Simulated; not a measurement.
# Mo2: a spread of methods and bases, part 2 of 2

Gaussian basis; the settings change from run to run. The steps go on from the part before.

## (9) CCSD/def2-SVPD

Options: correlated electrons set to outside_noble_gas, the search for lower states set to full.

Contents of in.yaml:

```yaml
crystal:
  periodic: [false, false, false]
  atoms:
    - {symbol: Mo, position_ang: [0.804651, -0.270554, 0.411918]}
    - {symbol: Mo, position_ang: [-0.804651, 0.270554, -0.411918]}
basis:
  gaussian: {orbitals: def2-SVPD}
hamiltonian: {xc: {name: HF}}
correlation: {method: ccsd, electrons: outside_noble_gas}
scf: {lower_state_search: full}
```

Launch:

```
> dft run in.yaml --threads 2 --pin off --events-out ev --progress --plain --max-ram 32768MiB --backend cpu
```

Standard output:

```text
Functional definition: HF
  name "HF"
  cite "Fock, Z. Phys. 61, 126 (1930) doi:10.1007/BF01340294"
  parent pbe
  exchange = exact_x
  correlation = 0
654 factors; integrals over basis functions are off by at most 9.9e-4 eV
mean field evaluation 1: about -3663.2114 eV, gradient 3.9e1 eV
mean field evaluation 2: about -3663.2454 eV, gradient 3.9e1 eV
mean field evaluation 4: about -3666.5561 eV, gradient 1.3e0 eV
mean field evaluation 8: about -3666.5758 eV, gradient 1.8e-4 eV
mean field evaluation 16: about -3666.5758 eV, gradient 2.6e-4 eV
mean field evaluation 32: about -3667.9766 eV, gradient 1.1e-3 eV
mean field evaluation 64: about -3666.5758 eV, gradient 1.0e-6 eV
mean field evaluation 96: about -3666.5566 eV, gradient 3.5e-6 eV
mean field evaluation 128: about -3666.5566 eV, gradient 6.9e-6 eV
mean field evaluation 160: about -3650.7379 eV, gradient 1.7e-3 eV
mean field evaluation 192: about -3666.4085 eV, gradient 2.4e0 eV
mean field evaluation 224: about -3667.9637 eV, gradient 4.7e-1 eV
mean field evaluation 256: about -3644.4908 eV, gradient 5.2e0 eV
mean field evaluation 288: about -3641.2614 eV, gradient 2.7e1 eV
mean field evaluation 320: about -3662.8568 eV, gradient 3.5e-4 eV
mean field evaluation 352: about -3659.5233 eV, gradient 3.8e-4 eV
mean field evaluation 384: about -3662.8568 eV, gradient 1.9e-2 eV
mean field evaluation 416: about -3661.3806 eV, gradient 8.6e-4 eV
mean field evaluation 448: about -3663.7258 eV, gradient 7.3e-2 eV
mean field evaluation 480: about -3660.2668 eV, gradient 4.5e0 eV
mean field evaluation 512: about -3662.8566 eV, gradient 1.2e-1 eV
mean field -3667.97660291 eV, -134.7956539130 hartree, gradient 4.1e-6 eV, S^2 0.000000; 16 other end points of the search recorded, 0 dependent functions left out; unrestricted orbitals would lower it
mean field evaluation 544: about -3666.5333 eV, gradient 1.6e0 eV
mean field evaluation 576: about -3666.7886 eV, gradient 1.7e0 eV
mean field evaluation 608: about -3630.2940 eV, gradient 1.4e2 eV
mean field evaluation 640: about -3626.4902 eV, gradient 1.3e2 eV
mean field evaluation 672: about -3665.3297 eV, gradient 2.1e-1 eV
mean field evaluation 704: about -3671.9444 eV, gradient 8.9e-1 eV
mean field evaluation 736: about -3669.5540 eV, gradient 2.8e0 eV
mean field evaluation 768: about -3668.5428 eV, gradient 3.9e0 eV
mean field evaluation 800: about -3662.8061 eV, gradient 1.9e1 eV
mean field evaluation 832: about -3630.2940 eV, gradient 1.4e2 eV
mean field evaluation 864: about -3671.9525 eV, gradient 1.4e-4 eV
mean field evaluation 896: about -3668.9293 eV, gradient 1.7e-2 eV
mean field evaluation 928: about -3664.8280 eV, gradient 9.1e-1 eV
determinant -3667.97660291 eV, -134.7956539130 hartree, with singles and doubles -3680.50871288 eV, -135.2562004601 hartree
determinant -3666.57578173 eV, -134.7441746843 hartree, with singles and doubles -3679.82686763 eV, -135.2311431092 hartree
determinant -3666.55659325 eV, -134.7434695206 hartree, with singles and doubles -3676.01237444 eV, -135.0909630699 hartree
determinant -3661.38061610 eV, -134.5532558687 hartree, with singles and doubles -3672.24325711 eV, -134.9524505630 hartree
determinant -3667.97660291 eV, -134.7956539130 hartree, with singles and doubles -3680.68554212 eV, -135.2626988147 hartree
determinant -3666.57578173 eV, -134.7441746843 hartree, with singles and doubles -3680.11408447 eV, -135.2416981332 hartree
mean field evaluation 960: about -3666.5758 eV, gradient 9.3e-6 eV
unrestricted determinant -3671.95249899 eV, -134.9417653991 hartree, S^2 3.6390
8 core orbitals not correlated: weight in the atoms' cores, before any rotation towards them, 0.994 or more for the frozen orbitals, at most 0.005 for the correlated occupied ones
reference -3666.57578173 eV, -134.7441746843 hartree; 6, 6 occupied and 54, 54 virtual orbitals, 654 factors
second order -23.74541654 eV of doubles, -0.00000000 eV of singles
cycle   1  -7.19848471 eV  change     1.5e1 eV  update   7.4e-1
cycle   2  -14.24788151 eV  change    -7.0e0 eV  update   5.9e-1
cycle   3  -13.32032171 eV  change    9.3e-1 eV  update   1.1e-1
cycle   4  -13.11568183 eV  change    2.0e-1 eV  update   3.0e-2
cycle   5  -13.25108456 eV  change   -1.4e-1 eV  update   3.5e-2
cycle   6  -13.49327913 eV  change   -2.4e-1 eV  update   2.6e-2
cycle   7  -13.54870196 eV  change   -5.5e-2 eV  update   5.5e-3
cycle   8  -13.53561106 eV  change    1.3e-2 eV  update   2.4e-3
cycle   9  -13.53647226 eV  change   -8.6e-4 eV  update   6.9e-4
cycle  10  -13.53900358 eV  change   -2.5e-3 eV  update   3.4e-4
cycle  11  -13.53827507 eV  change    7.3e-4 eV  update   1.1e-4
cycle  12  -13.53835382 eV  change   -7.9e-5 eV  update   3.8e-5
cycle  13  -13.53837598 eV  change   -2.2e-5 eV  update   1.6e-5
cycle  14  -13.53830326 eV  change    7.3e-5 eV  update   8.8e-6
cycle  15  -13.53831176 eV  change   -8.5e-6 eV  update   3.0e-6
WARN: the results are in doubt because among natural orbitals full CI differs from the method by -0.321 eV
Total energy: -3680.11409349 eV, -135.2416984647 hartree
In doubt: among natural orbitals full CI differs from the method by -0.321 eV
```

Run time: 17 s. Hardware: 2 threads of AMD EPYC 7R13, shared host.

T1 0.037 (high: a single determinant is a poor start). The log holds a warning on this run.

## (10) wB97X/STO-3G

This run has finite nuclei.

Contents of in.yaml:

```yaml
crystal:
  periodic: [false, false, false]
  atoms:
    - {symbol: Mo, position_ang: [0.804651, -0.270554, 0.411918]}
    - {symbol: Mo, position_ang: [-0.804651, 0.270554, -0.411918]}
basis:
  gaussian: {orbitals: STO-3G, nuclear_model: gaussian}
hamiltonian: {xc: {name: wB97X}}
output: {forces: true}
```

Same command.

Standard output:

```text
Functional definition: wB97X
  name "wB97X"
  cite "Chai & Head-Gordon, J. Chem. Phys. 128, 084106 (2008) doi:10.1063/1.2834918"
  cite "Becke, J. Chem. Phys. 107, 8554 (1997) doi:10.1063/1.475007"
  parameter omega = 0.3/bohr
  parameter cx = 0.157706
  parameter cx1 = 0.726479
  parameter cx2 = 1.04760
  parameter cx3 = -5.70635
  parameter cx4 = 13.2794
  parameter css1 = -4.33879
  parameter css2 = 18.2308
  parameter css3 = -31.7430
  parameter css4 = 17.2901
  parameter cos1 = 2.37031
  parameter cos2 = -11.3995
  parameter cos3 = 6.58405
  parameter cos4 = -3.78132
  # The coefficients of nought are those of the uniform gas.
  exchange = spin_sum(e_x_unif_sr(omega)*poly(b97_u_x, 1 - cx, cx1, cx2, cx3, cx4)) + cx*exact_x_sr(omega)
      + exact_x_lr(omega)
  correlation = spin_sum(e_c_pw_same_spin*poly(b97_u_same, 1, css1, css2, css3, css4))
      + integral(e_c_pw_opposite_spin*poly(b97_u_opposite, 1, cos1, cos2, cos3, cos4))
668 factors; integrals over basis functions are off by at most 1.4e-4 eV
103 factors; integrals over basis functions are off by at most 1.8e-6 eV
mean field evaluation 1: about -214297.8172 eV, gradient 1.2e1 eV
mean field evaluation 2: about -214298.3950 eV, gradient 3.7e0 eV
mean field evaluation 4: about -214298.4439 eV, gradient 2.3e0 eV
mean field evaluation 8: about -214298.4460 eV, gradient 9.4e-3 eV
mean field evaluation 16: about -214298.4734 eV, gradient 1.7e-1 eV
mean field evaluation 32: about -214298.4742 eV, gradient 1.5e-5 eV
mean field evaluation 64: about -214298.4396 eV, gradient 2.2e0 eV
mean field -214298.47422157 eV, -7875.3236709196 hartree, gradient 9.0e-7 eV, S^2 0.000000; 6 other end points of the search recorded, 0 dependent functions left out
the calculation of the forces begins
reference -214298.47420331 eV, -7875.3236702486 hartree; 42, 42 occupied and 12, 12 virtual orbitals, 668 factors
Total energy: -214298.47420331 eV, -7875.3236702486 hartree
Atom 0 at     0.804651    -0.270554     0.411918 Å, force    -6.077876     2.043611    -3.111394 eV/Å
Atom 1 at    -0.804651     0.270554    -0.411918 Å, force     6.077876    -2.043611     3.111394 eV/Å
Dipole moment:     0.000000    -0.000000     0.000000 e Å
```

Run time: 21 s. Hardware: 2 threads of AMD EPYC 7R13, shared host.

Largest force 7.127 eV/Å, dipole 0.00 D.

## (11) All runs side by side

| level | charge | multiplicity | geometry | functions | energy (eV) | time |
| --- | --- | --- | --- | --- | --- | --- |
| wB97X/def2-SVPD | 0 | 1 | relaxed | 68 | -3705.447 | 4.1 s |
| CCSD(T)/def2-mTZVP | 0 | 1 | shaken | 66 | -3686.555 | 21 s |
| B3LYP5/def2-TZVP | 0 | 1 | relaxed | 80 | -3707.396 | 1.2 s |
| PBEsol/def2-TZVPP | 0 | 1 | shaken | 112 | -3703.833 | 4.8 s |
| revPBE/def2-SVP | 0 | 1 | relaxed | 62 | -3711.885 | 0.75 s |
| SPW92/def2-mTZVP | 0 | 3 | relaxed | 66 | -3700.817 | 19 s |
| B3LYP/STO-3G | 0 | 3 | relaxed | 54 | -214297.602 | 41 s |
| CCSD/def2-SVPD | 0 | 1 | relaxed | 68 | -3680.114 | 17 s |
| wB97X/STO-3G | 0 | 1 | relaxed | 54 | -214298.474 | 21 s |

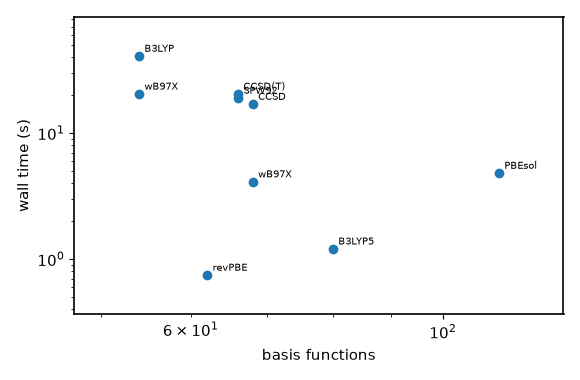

Wall time against the number of basis functions (shared host).

## (12) What came out

The summary covers parts 1 to 2.

| quantity | value |
| --- | --- |
| runs | 9 |
| quickest | revPBE/def2-SVP, 0.75 s |
| slowest | B3LYP/STO-3G, 41 s |
| spread of total energies, same state and geometry | 210618.4 eV |
| dipole, same state and geometry | 0.00 to 0.00 D |

Run time spans a factor of 55, from revPBE/def2-SVP to B3LYP/STO-3G. The jobs differ in tasks and options as well as level. The totals spread over 210618 eV; they can't be compared across methods or bases. At the PBE0-D4/def2-TZVP geometry and in the same state, runs without warnings or point charges leave forces up to 7.13 eV/Å (wB97X/STO-3G), against 8.5 eV/Å where the atoms were moved.
